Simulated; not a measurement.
# One shape, several levels: HNO2 (nitrous acid)

Wanted: a comparison of 6 runs (B2PLYP/STO-3G, BLYP/STO-3G, HSE06/STO-3G, revPBE/STO-3G, UMP2/STO-3G, CCSD(T)/STO-3G) of HNO2 (nitrous acid). 

Program for the calculation: unnamed code.

61 further runs of the same task are left out: 1 that didn't finish, 60 set aside as unsound or not needed.

**What is known from experiment.**

Nitrous acid has planar trans and cis conformers, which need separate calculations. For the ideal gas at 0 K, a reference work gives formation enthalpies from the elements of $-17.37 \pm 0.32$ kcal/mol (trans) and $-16.85 \pm 0.32$ kcal/mol (cis) [1]. Another compilation gives $-78.66$ and $-76.57$ kJ/mol, respectively, for the gas [2]; these fit room temperature rather than 0 K, since the thermal shift makes the formation enthalpy more negative by roughly 6 kJ/mol. Both place trans lower, by $0.52$ kcal/mol [1] and $2.09$ kJ/mol [2]. Zero-point energy makes the 0 K formation enthalpies less negative than static reaction energies, by roughly 5 kcal/mol. The total dipole moment of the gas-phase cis conformer is compiled as $1.423$ D [4].

Infrared spectra were taken at 11 K in solid argon, on material sublimed from electron-irradiated ice and redeposited with the argon; both conformers were identified by comparison with literature band positions [3]. The trans lines include the O–H stretch at $3568.4$ cm$^{-1}$, the N=O stretch at $1688.1$ cm$^{-1}$ and, as the lower member of a close pair, the N–O–H bend at $1263.8$ cm$^{-1}$ [3]. For cis, the N=O stretch lies at $1632.8$ cm$^{-1}$ and the N–O stretch at $850.2$ cm$^{-1}$ [3]. These are anharmonic fundamentals of a molecule held in a matrix. A harmonic calculation should place the O–H stretch higher, by roughly 200 cm$^{-1}$, mostly through anharmonicity, with a smaller contribution from the lowering of this mode by argon.

Sources

[1] a printed reference work, on enthalpies of formation of small gas molecules
[2] a printed reference work, on thermochemical data and chemical exergy of inorganic compounds
[3] "VIZSLA -- Versatile Ice Zigzag Sublimation Setup for Laboratory Astrochemistry" (2021, arXiv:2107.00445)
[4] a printed reference work, on electric dipole moments of small molecules

The runs below aren't set against these values.

## (1) The system as given

HNO2 has 4 atoms, charge 0, and is taken as a singlet. As SMILES, `O=NO`. The O3–N2 distance was set to 3.493 Å, away from the relaxed value. At this shape a bond of the SMILES string is far longer than usual.

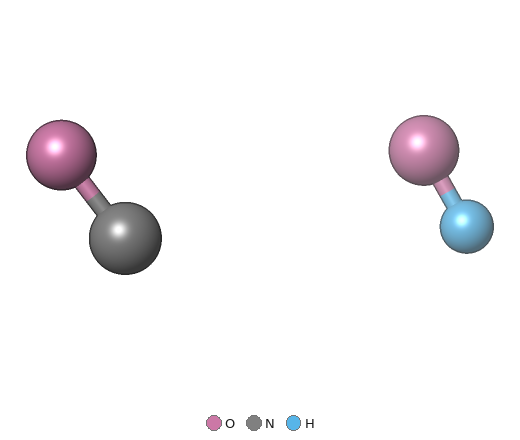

The structure, seen from a chosen angle (oxygen pink, nitrogen grey, hydrogen blue).

## (2) A single-point energy at B2PLYP/STO-3G (run 1)

File molecule.yaml:

```yaml
crystal:
  periodic: [false, false, false]
  atoms:
    - symbol: O
      position_ang: [1.437870, -1.233885, 2.742316]
    - symbol: N
      position_ang: [1.344370, -1.700515, 1.682426]
    - symbol: O
      position_ang: [-0.362650, 0.434660, -0.492650]
    - symbol: H
      position_ang: [-0.371140, -0.062490, -1.321980]
basis:
  gaussian:
    orbitals: STO-3G
hamiltonian:
  xc: {name: B2PLYP}
correlation:
  frozen_orbitals: {H: 0, "N": 1, O: 1}
accuracy: high
```

On the command line:

```
$ dft run molecule.yaml --threads 1 --pin off --max-ram 3480MiB --events-out events.jsonl --progress --plain --runs-dir runs
```

Log:

```text
Warning: RAYON_NUM_THREADS=1 ignored (pool sized by the plan → 1); use --threads N
Functional definition: B2PLYP
  name "B2PLYP"
  parameter a = 0.53
  parameter c = 0.27
  exchange = (1 - a)*b88_x + a*exact_x
  correlation = (1 - c)*lyp_c + c*(mp2_os + mp2_ss)
243 factors; integrals over basis functions are off by at most 4.0e-8 eV
mean field evaluation 1: about -5494.5272 eV, gradient 2.8e1 eV
mean field evaluation 2: about -5494.4958 eV, gradient 2.8e1 eV
mean field evaluation 4: about -5496.0535 eV, gradient 2.0e1 eV
mean field evaluation 8: about -5497.3435 eV, gradient 1.7e1 eV
mean field evaluation 16: about -5505.3840 eV, gradient 4.9e-4 eV
mean field evaluation 32: about -5505.3818 eV, gradient 1.0e-1 eV
mean field evaluation 64: about -5505.3443 eV, gradient 1.7e-1 eV
mean field -5505.38399612 eV, -202.3191301741 hartree, gradient 2.1e-8 eV, S^2 0.000000; 4 other end points of the search recorded, 0 dependent functions left out; unrestricted orbitals would lower it
3 core orbitals not correlated: weight in the atoms' cores, before any rotation towards them, 1.000 or more for the frozen orbitals, at most 0.000 for the correlated occupied ones
reference -5505.38401137 eV, -202.3191307345 hartree; 9, 9 occupied and 4, 4 virtual orbitals, 243 factors
second order -21.51934592 eV of doubles, -0.00000000 eV of singles
Total energy: -5511.19423477 eV, -202.5326525061 hartree
```

It took 1.3 s on 1 thread of Intel Xeon 6975P-C (Granite Rapids), shared host.

## (3) The energy at BLYP/STO-3G (run 2)

File in.yaml:

```yaml
basis:
  gaussian: {orbitals: STO-3G}
crystal:
  periodic: [false, false, false]
  atoms:
    - {symbol: O, position_ang: [1.437870, -1.233885, 2.742316]}
    - {symbol: "N", position_ang: [1.344370, -1.700515, 1.682426]}
    - {symbol: O, position_ang: [-0.362650, 0.434660, -0.492650]}
    - {symbol: H, position_ang: [-0.371140, -0.062490, -1.321980]}
hamiltonian: {xc: {name: BLYP}}
accuracy: high
```

On the command line:

```
$ dft run in.yaml --threads 1 --pin off --max-ram 3480MiB --events-out events.jsonl --progress --plain --runs-dir runs
```

Log:

```text
Warning: RAYON_NUM_THREADS=1 ignored (pool sized by the plan → 1); use --threads N
Functional definition: BLYP
  name "BLYP"
  parameter beta = 0.0042
  parameter a = 0.04918
  parameter b = 0.132
  parameter c = 0.2533
  parameter d = 0.349
  exchange = b88_x(beta = beta)
  correlation = lyp_c(a = a, b = b, c = c, d = d)
243 factors; integrals over basis functions are off by at most 4.0e-8 eV
mean field evaluation 1: about -5500.7877 eV, gradient 3.4e1 eV
mean field evaluation 2: about -5092.5285 eV, gradient 1.1e2 eV
mean field evaluation 4: about -5373.3988 eV, gradient 6.8e1 eV
mean field evaluation 8: about -5515.4955 eV, gradient 1.4e-1 eV
mean field evaluation 16: about -5515.4571 eV, gradient 7.1e-8 eV
mean field evaluation 32: about -5515.4299 eV, gradient 1.5e-1 eV
mean field -5515.45707251 eV, -202.6893089038 hartree, gradient 7.1e-8 eV, S^2 0.000000; 4 other end points of the search recorded, 0 dependent functions left out
reference -5515.45710495 eV, -202.6893100960 hartree; 12, 12 occupied and 4, 4 virtual orbitals, 243 factors
Total energy: -5515.45710495 eV, -202.6893100960 hartree
```

It took 1 s on 1 thread of Intel Xeon 6975P-C (Granite Rapids), shared host.

Run 3 isn't shown in full; the table further down has it.

## (4) A single-point energy at revPBE/STO-3G (run 4)

File input.yaml:

```yaml
basis:
  gaussian: {orbitals: STO-3G}
crystal:
  periodic: [false, false, false]
  atoms:
    - {symbol: O, position_ang: [1.437870, -1.233885, 2.742316]}
    - {symbol: N, position_ang: [1.344370, -1.700515, 1.682426]}
    - {symbol: O, position_ang: [-0.362650, 0.434660, -0.492650]}
    - {symbol: H, position_ang: [-0.371140, -0.062490, -1.321980]}
total_charge: 0
hamiltonian: {xc: {name: revPBE}}
accuracy: high
```

On the command line:

```
$ dft run input.yaml --threads 1 --pin off --max-ram 3480MiB --events-out events.jsonl --progress --plain --runs-dir runs
```

Log:

```text
Warning: RAYON_NUM_THREADS=1 ignored (pool sized by the plan → 1); use --threads N
Functional definition: revPBE
  name "revPBE"
  parameter kappa = 1.245
  parameter beta = 0.06672455060314922
  exchange = pbe_x(kappa = kappa, mu = beta*pi^2/3)
  correlation = pbe_c(beta = beta)
243 factors; integrals over basis functions are off by at most 4.0e-8 eV
mean field evaluation 1: about -5501.7754 eV, gradient 3.4e1 eV
mean field evaluation 2: about -5094.0557 eV, gradient 1.1e2 eV
mean field evaluation 4: about -5374.4857 eV, gradient 6.8e1 eV
mean field evaluation 8: about -5516.4496 eV, gradient 1.4e-1 eV
mean field evaluation 16: about -5516.4127 eV, gradient 5.6e-8 eV
mean field evaluation 32: about -5516.3855 eV, gradient 1.4e-1 eV
mean field -5516.41272571 eV, -202.7244285110 hartree, gradient 5.6e-8 eV, S^2 0.000000; 4 other end points of the search recorded, 0 dependent functions left out
reference -5516.41272748 eV, -202.7244285760 hartree; 12, 12 occupied and 4, 4 virtual orbitals, 243 factors
Total energy: -5516.41272748 eV, -202.7244285760 hartree
```

Run time: 1 s. Hardware: 1 thread of Intel Xeon 6975P-C (Granite Rapids), shared host.

Run 5 isn't shown in full; the table further down has it.

## (5) A single-point energy at CCSD(T)/STO-3G (run 6)

Edit input.yaml of step 4 so:

```diff
@@ -1,3 +1 @@
-basis:
-  gaussian: {orbitals: STO-3G}
 crystal:
@@ -9,4 +7,10 @@
     - {symbol: H, position_ang: [-0.371140, -0.062490, -1.321980]}
-total_charge: 0
-hamiltonian: {xc: {name: revPBE}}
+basis:
+  gaussian:
+    orbitals: STO-3G
+correlation:
+  method: ccsd_t
+  frozen_orbitals: {H: 0, "N": 1, O: 1}
 accuracy: high
+scf:
+  omitted_lower_state_checks: [cluster_reference, increment]
```

On the command line:

```
$ dft run input.yaml --threads 1 --pin off --max-ram 3480MiB --events-out events.jsonl --progress --plain --runs-dir runs
```

Log:

```text
Warning: RAYON_NUM_THREADS=1 ignored (pool sized by the plan → 1); use --threads N
[... 14 lines left out ...]
3 core orbitals not correlated: weight in the atoms' cores, before any rotation towards them, 1.000 or more for the frozen orbitals, at most 0.000 for the correlated occupied ones
[... 52 lines left out ...]
WARN: these amplitudes may be one of several solutions (largest doubles amplitude 0.93, level shift 20.12 eV)
Total energy: -5498.80028587 eV, -202.0771832848 hartree
Checks for a lower state left out: cluster_reference, increment
```

Wall time 0.2 s (1 thread of Intel Xeon 6975P-C (Granite Rapids), shared host).

## (6) The series

```tsv
run	level	frozen core orbitals	energy (Eh)	wall time
1	B2PLYP/STO-3G	3	-202.532653	1.3 s
2	BLYP/STO-3G	–	-202.689310	1 s
3	HSE06/STO-3G	–	-202.495009	1.2 s
4	revPBE/STO-3G	–	-202.724429	1 s
5	UMP2/STO-3G	3	-201.999358	0.48 s
6	CCSD(T)/STO-3G	3	-202.077183	0.2 s
```

## (7) Results

| quantity | value |
| --- | --- |
| run 6: total energy | -202.07718 Eh |
| run 6: correlation energy (3 core orbitals frozen) | -482.1 mEh |
| run 6: (T) correction | -54.69 mEh |
| run 6: T1 diagnostic | 0.028 |

Totals of different functionals can't be ranked against each other. In runs 1, 6 the log says that unrestricted orbitals would lower the reference, so the values rest on an unstable closed-shell determinant (other closed-shell runs at this shape may share the fault). In runs 1, 2, 3, 4, 5, 6 the basis is minimal, so the values are rough. In runs 1, 2, 3, 4, 6 a closed-shell determinant meets a far-stretched bond, which it describes badly. Spin contamination of the reference: run 5 ⟨S²⟩ = 1.27. Where it is this large, the reference is a mixture of spin states, and values that rest on it are in doubt. All runs together took 5.2 s, the longest 1.3 s.
